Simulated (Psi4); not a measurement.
**HNO2 (nitrous acid): PBE/def2-TZVP**

Aim: the vertical singlet–triplet gap of HNO2 (nitrous acid) at PBE/def2-TZVP, from 2 runs. 

Program for the calculation: Psi4 1.11.

2 further runs of the same task are left out: 2 set aside as unsound or not needed.

**Experimental background.**

Nitrous acid has planar trans and cis conformers, which need separate calculations. For the ideal gas at 0 K, a reference work gives formation enthalpies from the elements of $-17.37 \pm 0.32$ kcal/mol (trans) and $-16.85 \pm 0.32$ kcal/mol (cis) [1]. Another compilation gives $-78.66$ and $-76.57$ kJ/mol, respectively, for the gas [2]; these fit room temperature rather than 0 K, since the thermal shift makes the formation enthalpy more negative by roughly 6 kJ/mol. Both place trans lower, by $0.52$ kcal/mol [1] and $2.09$ kJ/mol [2]. Zero-point energy makes the 0 K formation enthalpies less negative than static reaction energies, by roughly 5 kcal/mol. The total dipole moment of the gas-phase cis conformer is compiled as $1.423$ D [4].

Infrared spectra were taken at 11 K in solid argon, on material sublimed from electron-irradiated ice and redeposited with the argon; both conformers were identified by comparison with literature band positions [3]. The trans lines include the O–H stretch at $3568.4$ cm$^{-1}$, the N=O stretch at $1688.1$ cm$^{-1}$ and, as the lower member of a close pair, the N–O–H bend at $1263.8$ cm$^{-1}$ [3]. For cis, the N=O stretch lies at $1632.8$ cm$^{-1}$ and the N–O stretch at $850.2$ cm$^{-1}$ [3]. These are anharmonic fundamentals of a molecule held in a matrix. A harmonic calculation should place the O–H stretch higher, by roughly 200 cm$^{-1}$, mostly through anharmonicity, with a smaller contribution from the lowering of this mode by argon.

Sources

[1] a printed reference work, on enthalpies of formation of small gas molecules
[2] a printed reference work, on thermochemical data and chemical exergy of inorganic compounds
[3] "VIZSLA -- Versatile Ice Zigzag Sublimation Setup for Laboratory Astrochemistry" (2021, arXiv:2107.00445)
[4] a printed reference work, on electric dipole moments of small molecules

The runs below aren't set against these values.

## 1. Starting point

HNO2: 4 atoms, total charge 0, spin state singlet. As SMILES, `O=NO`. Geometry: relaxed at PBE0-D4/def2-TZVP.

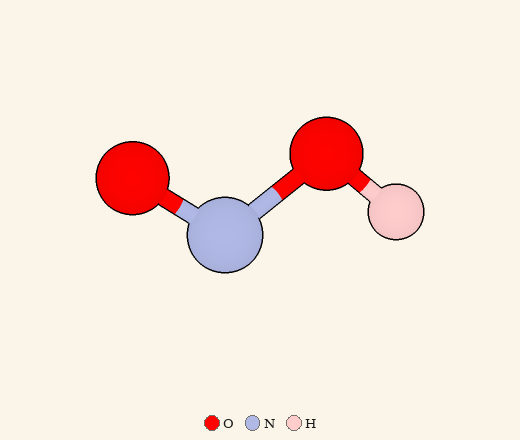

Viewed from a chosen angle; oxygen red, nitrogen light blue, hydrogen pink.

## 2. Energy and gradient at PBE/def2-TZVP

File hno2.json:

```json
{
  "schema_name": "qcschema_input",
  "schema_version": 1,
  "molecule": {
    "schema_name": "qcschema_molecule",
    "schema_version": 2,
    "symbols": ["O", "N", "O", "H"],
    "geometry": [0.78168521, 0.08925176, 2.71602777, 0.60499582, -0.79255114, 0.71312595, -0.68530918, 0.82138836, -0.93097358, -0.70135295, -0.11808899, -2.49818014],
    "molecular_charge": 0,
    "molecular_multiplicity": 1,
    "fix_symmetry": "c1"
  },
  "driver": "gradient",
  "model": {
    "method": "pbe",
    "basis": "def2-TZVP"
  },
  "keywords": {
    "puream": true,
    "e_convergence": 1e-09,
    "d_convergence": 1e-08,
    "scf_type": "pk",
    "dft_radial_points": 99,
    "dft_spherical_points": 590
  }
}
```

Started as:

```console
psi4 --qcschema hno2.json -n 1 --memory 1600MB
```

stdout:

```text
[...]
  Running in c1 symmetry.
[...]
  Nuclear repulsion =   70.553867082187708
[...]
  Multiplicity = 1
[...]
  Nalpha       = 12
  Nbeta        = 12
[...]
    Number of basis functions: 99
[...]
   @RKS iter   1:  -205.45023414097781   -1.27071e-01   6.72997e-03 ADIIS/DIIS
[...]
   @RKS iter  11:  -205.59871311055170   -5.74119e-12   5.19082e-09 DIIS
[...]
    Orbital Energies [Eh]
    ---------------------
    Doubly Occupied:
       1A    -18.824241     2A    -18.823490     3A    -14.153925
       4A     -1.148405     5A     -0.985396     6A     -0.629197
       7A     -0.518322     8A     -0.469390     9A     -0.459112
      10A     -0.368941    11A     -0.317124    12A     -0.236156
[...]
  @RKS Final Energy:  -205.59871311055170
   => Energetics <=
    Nuclear Repulsion Energy =             70.5538670821877076
    One-Electron Energy =                -421.1918354378743743
    Two-Electron Energy =                 169.1873781855063044
    DFT Exchange-Correlation Energy =     -24.1481229403713336
    Empirical Dispersion Energy =           0.0000000000000000
    VV10 Nonlocal Energy =                  0.0000000000000000
    Total Energy =                       -205.5987131105516994
[...]
 Multipole Moments:
 ------------------------------------------------------------------------------------
     Multipole            Electronic (a.u.)      Nuclear  (a.u.)        Total (a.u.)
 ------------------------------------------------------------------------------------
 L = 1.  Multiply by 2.5417464519 to convert [e a0] to [Debye]
 Dipole X            :          0.3302448           -0.4475488           -0.1173040
 Dipole Y            :         -0.1597541           -0.0906441           -0.2503982
 Dipole Z            :          0.8291523           -1.6187798           -0.7896275
 Magnitude           :                                                    0.8366427
[...]
  -Total Gradient:
     Atom            X                  Y                   Z
    ------   -----------------  -----------------  -----------------
       1       -0.003544274973    -0.011933163943    -0.030898669326
       2       -0.008908877719     0.026812715788     0.013907097739
       3        0.012468756231    -0.021289650837     0.006709276128
       4       -0.000013327408     0.006409174034     0.010288295048
[...]
```

The result, in JSON:

```text
{
 "driver": "gradient",
 "model": {
  "method": "pbe",
  "basis": "def2-TZVP"
 },
 "success": true,
 "return_result": [-0.0035442749731077264, -0.011933163942906222, -0.030898669326106853, -0.008908877718952296, 0.026812715787720987, 0.013907097738624474, 0.012468756231179642, -0.021289650836703422, 0.006709276127940311, -1.3327408077509761e-05, 0.006409174034150283, 0.01028829504780765],
 "properties": {
  "calcinfo_nbasis": 99,
  "calcinfo_nmo": 99,
  "calcinfo_nalpha": 12,
  "calcinfo_nbeta": 12,
  "calcinfo_natom": 4,
  "nuclear_repulsion_energy": 70.55386708218771,
  "return_energy": -205.5987131105517,
  "return_gradient": [-0.0035442749731077264, -0.011933163942906222, -0.030898669326106853, -0.008908877718952296, 0.026812715787720987, 0.013907097738624474, 0.012468756231179642, -0.021289650836703422, 0.006709276127940311, -1.3327408077509761e-05, 0.006409174034150283, 0.01028829504780765],
  "scf_one_electron_energy": -421.1918354378744,
  "scf_two_electron_energy": 169.1873781855063,
  "scf_xc_energy": -24.148122940371334,
  "scf_dipole_moment": [-0.11730400933503204, -0.25039817797707387, -0.7896274605412155],
  "scf_total_energy": -205.5987131105517,
  "scf_total_gradient": [-0.0035442749731077264, -0.011933163942906222, -0.030898669326106853, -0.008908877718952296, 0.026812715787720987, 0.013907097738624474, 0.012468756231179642, -0.021289650836703422, 0.006709276127940311, -1.3327408077509761e-05, 0.006409174034150283, 0.01028829504780765],
  "scf_iterations": 11
 }
}
```

It took 14 s on 1 thread of AMD EPYC 9B14 (Zen 4), shared host; peak memory 0.68 GiB.

## 3. The triplet

File hno2.xyz:

```xyz
4
HNO2
O      0.413650     0.047230     1.437260
N      0.320150    -0.419400     0.377370
O     -0.362650     0.434660    -0.492650
H     -0.371140    -0.062490    -1.321980
```

File hno2.py:

```python
import psi4

psi4.set_memory('1600 MB')
psi4.set_num_threads(1)
psi4.set_output_file('psi4.out', False)

with open('hno2.xyz') as f:
    atoms = ''.join(f.readlines()[2:])
m = psi4.geometry('0 3\n' + atoms + 'symmetry c1')

options = {'reference': 'uks', 'puream': True, 'e_convergence': 1e-09, 'd_convergence': 1e-08, 'scf_type': 'pk', 'dft_radial_points': 99, 'dft_spherical_points': 590, 'maxiter': 100}
psi4.set_options(options)

e = psi4.gradient('pbe/def2-TZVP')
print('gradient / Eh bohr^-1')
print(e.np.round(6))
for k, v in sorted(psi4.core.scalar_variables().items()):
    print(f'{k:45s} {v:18.10f}')
```

Started as:

```console
python hno2.py
```

psi4.out:

```text
[...]
  Running in c1 symmetry.
[...]
  Nuclear repulsion =   70.553867106049779
[...]
  Multiplicity = 3
[...]
  Nalpha       = 13
  Nbeta        = 11
[...]
    Number of basis functions: 99
[...]
   @UKS iter   1:  -205.38527127496585   -6.21081e-02   5.83463e-03 DIIS/ADIIS
[...]
   @UKS iter  12:  -205.50289670064376   -1.06013e-11   8.90002e-09 DIIS
[...]
   @S^2 Observed:                2.003788040E+00
[...]
    Orbital Energies [Eh]
    ---------------------
    Alpha Occupied:
       1A    -18.838688     2A    -18.833699     3A    -14.114512
       4A     -1.151053     5A     -0.997362     6A     -0.640542
       7A     -0.536484     8A     -0.472141     9A     -0.470909
      10A     -0.388091    11A     -0.322446    12A     -0.276307
      13A     -0.133175
    Alpha Virtual:
      14A     -0.004332    15A      0.069497    16A      0.178052
      17A      0.253714    18A      0.286450    19A      0.296950
      20A      0.321055    21A      0.377570    22A      0.390077
      23A      0.416325    24A      0.444666    25A      0.446589
[...]
  @UKS Final Energy:  -205.50289670064376
   => Energetics <=
    Nuclear Repulsion Energy =             70.5538671060497791
    One-Electron Energy =                -421.2087789616811051
    Two-Electron Energy =                 169.3416061714958403
    DFT Exchange-Correlation Energy =     -24.1895910165082810
    Empirical Dispersion Energy =           0.0000000000000000
    VV10 Nonlocal Energy =                  0.0000000000000000
    Total Energy =                       -205.5028967006437597
[...]
 Multipole Moments:
 ------------------------------------------------------------------------------------
     Multipole            Electronic (a.u.)      Nuclear  (a.u.)        Total (a.u.)
 ------------------------------------------------------------------------------------
 L = 1.  Multiply by 2.5417464519 to convert [e a0] to [Debye]
 Dipole X            :          0.3137006           -0.4475488           -0.1338482
 Dipole Y            :         -0.1709713           -0.0906441           -0.2616154
 Dipole Z            :          0.7566317           -1.6187798           -0.8621481
 Magnitude           :                                                    0.9108553
[...]
  -Total Gradient:
     Atom            X                  Y                   Z
    ------   -----------------  -----------------  -----------------
       1       -0.022114444676    -0.027843450292    -0.117653276855
       2        0.006848678137     0.034647955109     0.078389518922
       3        0.013840394986    -0.010664643702     0.028350992281
       4        0.001427848624     0.003859194836     0.010919395836
[...]
```

The script printed:

```text
gradient / Eh bohr^-1
[[-0.022114 -0.027843 -0.117653]
 [ 0.006849  0.034648  0.07839 ]
 [ 0.01384  -0.010665  0.028351]
 [ 0.001428  0.003859  0.010919]]
CURRENT ENERGY                                   -205.5028967006
CURRENT REFERENCE ENERGY                         -205.5028967006
DD SOLVATION ENERGY                                 0.0000000000
DFT FUNCTIONAL TOTAL ENERGY                      -205.5028967006
DFT TOTAL ENERGY                                 -205.5028967006
DFT VV10 ENERGY                                     0.0000000000
DFT XC ENERGY                                     -24.1895910165
GRID ELECTRONS ALPHA                               12.9999999888
GRID ELECTRONS BETA                                10.9999999916
GRID ELECTRONS TOTAL                               23.9999999805
NUCLEAR REPULSION ENERGY                           70.5538671060
ONE-ELECTRON ENERGY                              -421.2087789617
PCM POLARIZATION ENERGY                             0.0000000000
PE ENERGY                                           0.0000000000
SCF ITERATION ENERGY                             -205.5028967006
SCF ITERATIONS                                     12.0000000000
SCF TOTAL ENERGY                                 -205.5028967006
TWO-ELECTRON ENERGY                               169.3416061715
XC GRID RADIAL POINTS                              99.0000000000
XC GRID SPHERICAL POINTS                          590.0000000000
XC GRID TOTAL POINTS                           225159.0000000000
```

Wall time 21 s (1 thread of AMD EPYC 9B14 (Zen 4), shared host); peak memory 0.68 GiB.

## 4. Outcome

Level: PBE/def2-TZVP.

| quantity | value |
| --- | --- |
| singlet: total energy | -205.59871 Eh |
| singlet: dipole moment | 2.13 D |
| singlet: HOMO energy | -6.43 eV |
| singlet: LUMO energy | -3.29 eV |
| singlet: HOMO–LUMO gap | 3.14 eV |
| singlet: largest force on an atom | 1.713 eV/Å |
| triplet: total energy | -205.50290 Eh |
| triplet: dipole moment | 2.32 D |
| triplet: HOMO energy (highest over α and β) | -3.62 eV |
| triplet: ⟨S²⟩ | 2.004 |
| triplet: largest force on an atom | 6.320 eV/Å |
| vertical energy of the triplet above the singlet | 2.607 eV |

What this shows: At this shape the triplet lies 2.61 eV (252 kJ/mol) above the singlet. The largest force (singlet) is 1.71 eV/Å: the shape isn't a stationary point for this species at this level.
